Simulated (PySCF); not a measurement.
# PBE/def2-TZVPPD (core potential) run of TlF (SMILES [F][Tl])

Aim: the energy change on altering one bond length of TlF at PBE/def2-TZVPPD (core potential), from 2 runs. 

The calculation is run with PySCF 2.14.0.

1 further run of the same task is left out (set aside as unsound or not needed).

**Experimental background.**

The equilibrium bond length of the X ¹Σ⁺ ground state is 2.0844 Å, obtained from the spectroscopic Dunham coefficient Y₀₁ taken as an effective rotational constant [5]; a compiled value is 2.084 Å [4]. The compiled rotational constant B_e is 0.22315 cm⁻¹ [4]. In the excited B ³Π₁ state the bond is about 0.010 Å shorter, at 2.0740 ± 0.0005 Å, a value quoted from earlier work that fitted one potential to levels of both e and f parity [5]. Compiled harmonic wavenumbers for the ground state are 477.3 cm⁻¹ for the ²⁰⁵Tl species [6] and 477 cm⁻¹ [4].

The compiled gas-phase dipole moment is 4.23 ± 0.04 D [2]. For the B ³Π₁ state of ²⁰⁵Tl¹⁹F, a moment of 2.28 ± 0.07 D was inferred from Stark shifts of hyperfine levels, seen by laser-induced fluorescence in a cryogenic buffer-gas beam [1]. Fluorescence excitation of a molecular beam from an oven at 415–460 °C was strongest at 271.7 nm, where a broad-band laser drives many low-rotational Q-branch lines of the X (v=0) to B (v′=0) transition at once [5]. This marks a 0–0 band, not a vertical excitation energy. A compiled absorption wavelength of 224 nm [7] lies much higher in energy and probably belongs to another electronic transition.

Compiled dissociation energies are 441 kJ/mol for D₀ of the ²⁰⁵Tl species [6], 439 kJ/mol [8] and, from an older compilation, 4.4 eV [7], which is lower by roughly 15 kJ/mol. Relative to a static, scalar-relativistic well depth, D₀ is reduced by about 3 kJ/mol of zero-point energy and by roughly 60 kJ/mol through the spin–orbit lowering of the free thallium atom. The compiled standard enthalpy of formation of the gas is −182.4 kJ/mol [3].

Sources

[1] "Measurement of the molecular dipole moment and the hyperfine and $\Lambda$-doublet splittings of the $B^3\Pi_1$ state of thallium fluoride" (2020, arXiv:2007.16101)
[2] a printed reference work, on gas-phase electric dipole moments of inorganic molecules
[3] a printed reference work, on standard thermodynamic properties of inorganic and organic substances
[4] a printed reference work, on spectroscopic constants of diatomic molecules
[5] "On the Prospects for Laser Cooling of TlF" (2011, arXiv:1110.3748)
[6] a printed reference work, on Group 13 diatomic hydrides and halides
[7] a printed reference work, on molecular absorption spectrometry of diatomic metal halides
[8] a printed reference work, on melting points, boiling points and bond dissociation energies

The runs below aren't set against these values.

## Step 1: The structure to begin with

TlF has 2 atoms, charge 0, and is taken as a singlet. SMILES: `[F][Tl]`. Geometry: the measured bond length.

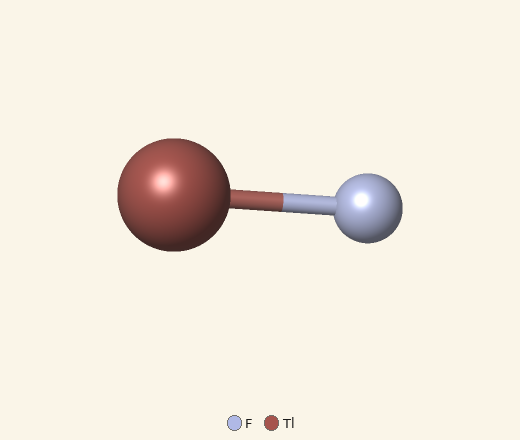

The structure, seen from a chosen angle (fluorine light blue, thallium brown).

## Step 2: The energy at PBE/def2-TZVPPD (core potential)

The input, start.xyz:

```xyz
2
FTl
F      0.000000     0.000000     0.000000
Tl     0.000000     0.000000     2.084438
```

The input, calc.py:

```python
# TlF
from pyscf import gto, dft

system = gto.M(
    atom='start.xyz',
    basis='def2-tzvppd',
    max_memory=1860,
    ecp={'Tl': 'def2-svp'},
    charge=0,
    verbose=3,
)

mf = dft.RKS(system, xc='pbe')
mf.grids.level = 5
mf.conv_tol = 1e-10
mf.kernel()
if not mf.converged:
    mf = mf.newton().run(mf.mo_coeff, mf.mo_occ)

energy = mf.e_tot
print('E(%s) = %.9f' % ('PBE', energy))
```

The run is started by

```sh
$ OMP_NUM_THREADS=1 python calc.py
```

What it wrote:

```text
converged SCF energy = -272.407028443067
E(PBE) = -272.407028443
```

It took 26 s on 1 thread of Intel Xeon at 2.50GHz (Skylake/Cascade Lake), shared host; peak memory 0.45 GiB.

## Step 3: The distorted shape, same level

The input, job.py:

```python
from pyscf import gto, dft

mol = gto.M(
    atom='''
F      0.000000     0.000000    -1.181763
Tl     0.000000     0.000000     3.939017
''',
    verbose=4,
    ecp={'Tl': 'def2-svp'},
    spin=0,
    unit='bohr',
    charge=0,
    max_memory=1860,
    basis='def2-tzvppd',
)

mf = dft.RKS(mol)
mf.xc = 'pbe'
mf.conv_tol = 1e-10
mf.grids.level = 5
mf.kernel()
if not mf.converged:
    mf = mf.newton().run(mf.mo_coeff, mf.mo_occ)

e_tot = mf.e_tot
print('E(%s) = %.9f' % ('PBE', e_tot))
```

The run is started by

```sh
$ OMP_NUM_THREADS=1 python job.py
```

What it wrote:

```text
PySCF version 2.14.0

[INPUT] num. atoms = 2
[INPUT] num. electrons = 30
[INPUT] charge = 0
[INPUT] spin (= nelec alpha-beta = 2S) = 0
[INPUT] symmetry False subgroup None
[INPUT] Mole.unit = bohr
[INPUT] Symbol           X                Y                Z      unit          X                Y                Z       unit  Magmom
[INPUT]  1 F      0.000000000000   0.000000000000  -0.625362048308 AA    0.000000000000   0.000000000000  -1.181763000000 Bohr   0.0
[INPUT]  2 Tl     0.000000000000   0.000000000000   2.084438029826 AA    0.000000000000   0.000000000000   3.939017000000 Bohr   0.0

nuclear repulsion = 36.9084397298849
number of shells = 32
number of NR pGTOs = 152
number of NR cGTOs = 96
basis = def2-tzvppd
ecp = {'Tl': 'def2-svp'}

[... 66 lines left out ...]
converged SCF energy = -272.372839508739
E(PBE) = -272.372839509
```

It took 22 s on 1 thread of Intel Xeon at 2.50GHz (Skylake/Cascade Lake), shared host; peak memory 0.45 GiB.

## Step 4: Outcome

Level: PBE/def2-TZVPPD (core potential).

| quantity | value |
| --- | --- |
| first shape: total energy | -272.40703 Eh |
| first shape: dipole moment | 3.87 D |
| first shape: HOMO energy | -6.69 eV |
| first shape: LUMO energy | -2.22 eV |
| first shape: HOMO–LUMO gap | 4.46 eV |
| distorted shape: total energy | -272.37284 Eh |
| distorted shape: dipole moment | 7.62 D |
| distorted shape: HOMO energy | -5.44 eV |
| distorted shape: LUMO energy | -3.00 eV |
| distorted shape: HOMO–LUMO gap | 2.44 eV |
| energy change with the F1–Tl2 bond stretched from 2.084 to 2.710 Å | 0.930 eV |

With the F1–Tl2 bond stretched from 2.084 to 2.710 Å the energy rises by 0.93 eV (21.5 kcal/mol). The first shape isn't relaxed at this level, so the change isn't measured from a minimum.
